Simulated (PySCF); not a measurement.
**singlet CaF+ at 4 levels**

Wanted: a comparison of 4 runs (B3LYP/def2-TZVPP, BHLYP/def2-TZVPP, CAM-B3LYP/def2-TZVPP, CCSD(T)/def2-TZVPP) of singlet CaF+. The job is set up through a Python script.

Program for the calculation: PySCF 2.14.0.

8 further runs of the same task are left out: 1 that didn't finish, 7 set aside as unsound or not needed.

**What is known from experiment.**

CaF is a diatomic radical with a ²Σ⁺ ground state. Millimetre and submillimetre absorption by the gas, made by reacting metal vapour with fluorine atoms, gives a compiled rotational constant B₀ of 10.2675 GHz for the main isotopologue [7]. This constant includes zero-point vibration; the equilibrium constant is larger by roughly 0.04 GHz. A compiled equilibrium bond length of 1.967 Å from ultraviolet spectroscopy [4] is too long, by roughly 0.015 Å, to agree with this rotational constant.

Compiled energies for separation into Ca and F are 125 kcal/mol [6] and 127 kcal/mol [5]. Zero-point energy places the dissociation energy at 0 K roughly 0.8 kcal/mol below the depth of the potential well. The compiled enthalpy of formation of the gas is −65.0 kcal/mol at 298.15 K and −64.76 kcal/mol at 0 K [1].

The compiled electronic g-values, expressed as differences from 2, are (20 ± 5) × 10⁻⁴ parallel to the axis and (0 ± 10) × 10⁻⁴ perpendicular to it [3]; they probably come from molecules isolated in a solid matrix, not from the free gas. Because the reference is 2, the parallel value agrees with that of the free electron.

In the lowest level of A ²Π₁/₂ (v′ = 0), the ¹⁹F hyperfine interval between F = 1 and F = 0 is 4.8 ± 1.1 MHz, obtained by fitting a model to laser-induced fluorescence measured over a range of intensities in a pulsed supersonic beam [2].

Sources

[1] a printed reference work, on thermochemical properties of cadmium and calcium compounds
[2] "Lifetime of the A(v'=0) state and Franck-Condon factor of the A-X(0-0) transition of CaF measured by the saturation of laser-induced fluorescence" (2008, arXiv:0809.1150)
[3] a printed reference work, on relativistic calculation of molecular electronic g-tensors
[4] a printed reference work, on gas-phase structures of small inorganic molecules
[5] a printed reference work, on bond energies and atomization of binary compounds
[6] a printed reference work, on flame atomization and dissociation of metal compounds
[7] a printed reference work, on millimeter-wave rotational spectroscopy of metal-containing small molecules

The runs below aren't set against these values.

### 1 The structure to begin with

CaF+: 2 atoms, total charge +1, spin state singlet. As SMILES of the parent species, `[F][Ca]`. The shape is that of a PBE0-D4/def2-TZVP optimisation. That shape belongs to the parent species and isn't relaxed for this state.

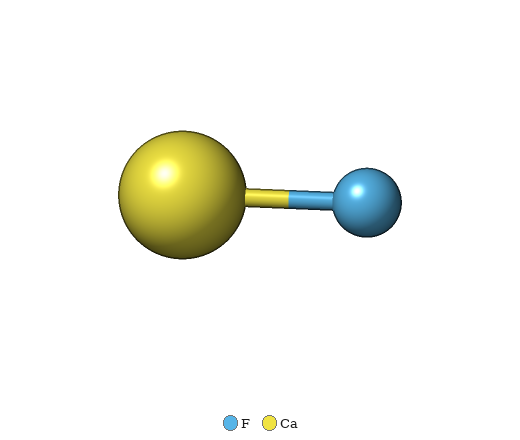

Viewed from a chosen angle; fluorine blue, calcium yellow.

### 2 A single-point energy at B3LYP/def2-TZVPP (run 1)

The input, input.py:

```python
from pyscf import gto, dft

mol = gto.M(
    atom='''
F      0.000000     0.000000    -0.091387
Ca     0.000000     0.000000     3.592955
''',
    max_memory=1860,
    verbose=3,
    basis='def2-tzvpp',
    unit='bohr',
    charge=1,
)

mf = dft.RKS(mol, xc='b3lyp')
mf.grids.level = 5
mf.conv_tol = 1e-10
mf.kernel()
if not mf.converged:
    mf = mf.newton().run(mf.mo_coeff, mf.mo_occ)

e_final = mf.e_tot
print('E = %.10f Eh' % e_final)
```

Run with:

```sh
$ OMP_NUM_THREADS=1 python input.py
```

What it wrote:

```text
converged SCF energy = -777.329436648205
E = -777.3294366482 Eh
```

It took 4.5 s on 1 thread of Arm Neoverse V1, shared host; peak memory 0.31 GiB.

### 3 A single-point energy at BHLYP/def2-TZVPP (run 2)

The input, run.py:

```python
from pyscf import gto, dft

molecule = gto.M(
    atom='''
F      0.000000     0.000000    -0.091387
Ca     0.000000     0.000000     3.592955
''',
    charge=1,
    max_memory=1860,
    verbose=3,
    unit='bohr',
    basis='def2-tzvpp',
)

mf = dft.RKS(molecule, xc='bhandhlyp')
mf.conv_tol = 1e-10
mf.grids.level = 5
mf.kernel()
if not mf.converged:
    mf = mf.newton().run(mf.mo_coeff, mf.mo_occ)

energy = mf.e_tot
print('E(%s) = %.9f' % ('BHLYP', energy))
```

Run with:

```sh
$ OMP_NUM_THREADS=1 python run.py
```

What it wrote:

```text
converged SCF energy = -777.28322759038
E(BHLYP) = -777.283227590
```

Wall time 4.5 s (1 thread of Arm Neoverse V1, shared host); peak memory 0.31 GiB.

Run 3 isn't shown in full; the table further down has it.

### 4 A single-point energy at CCSD(T)/def2-TZVPP (run 4)

The input, mol.xyz:

```xyz
2
CaF
F      0.000000     0.000000    -0.048360
Ca     0.000000     0.000000     1.901310
```

The input, run.py:

```python
from pyscf import gto, cc

mol = gto.Mole()
mol.atom = 'mol.xyz'
mol.basis = 'def2-tzvpp'
mol.spin = 0
mol.verbose = 3
mol.max_memory = 1860
mol.charge = 1
mol.build()

mf = mol.RHF()
mf.conv_tol = 1e-10
mf.kernel()
if not mf.converged:
    mf = mf.newton().run(mf.mo_coeff, mf.mo_occ)

mycc = cc.CCSD(mf, frozen=6)
mycc.kernel()
e_t = mycc.ccsd_t()
e_final = mycc.e_tot + e_t
print('E = %.10f Eh' % e_final)
```

Run with:

```sh
$ OMP_NUM_THREADS=1 python run.py
```

What it wrote:

```text
converged SCF energy = -776.100049897251
E(CCSD) = -776.5568857842151  E_corr = -0.4568358869644975
CCSD(T) correction = -0.0113475631935532
E = -776.5682333474 Eh
```

Run time: 6.6 s. Hardware: 1 thread of Arm Neoverse V1, shared host; peak memory 0.22 GiB.

### 5 Overview of the runs

```
run                 level  integration grid  frozen core orbitals  energy (Eh)  HOMO energy (eV)  LUMO energy (eV)  HOMO–LUMO gap (eV)  wall time
  1      B3LYP/def2-TZVPP                 5                     –  -777.329437            -14.45             -7.80                6.66      4.5 s
  2      BHLYP/def2-TZVPP                 5                     –  -777.283228            -16.40             -7.10                9.30      4.5 s
  3  CAM-B3LYP/def2-TZVPP                 5                     –  -777.318049            -16.23             -6.86                9.37      6.9 s
  4    CCSD(T)/def2-TZVPP                 –                     6  -776.568233            -19.23             -5.51               13.72      6.6 s
```

### 6 Outcome

```
                                          quantity          value
                               run 4: total energy  -776.56823 Eh
        run 4: HOMO energy (Hartree–Fock orbitals)      -19.23 eV
        run 4: LUMO energy (Hartree–Fock orbitals)       -5.51 eV
      run 4: HOMO–LUMO gap (Hartree–Fock orbitals)       13.72 eV
run 4: correlation energy (6 core orbitals frozen)     -468.2 mEh
                             run 4: (T) correction     -11.35 mEh
                              run 4: T1 diagnostic          0.013
```

In words: Over runs 1, 2, 3 the HOMO–LUMO gap runs from 6.66 eV (B3LYP/def2-TZVPP) to 9.37 eV (CAM-B3LYP/def2-TZVPP). Totals of different functionals can't be ranked against each other. All runs together took 23 s, the longest 6.9 s.
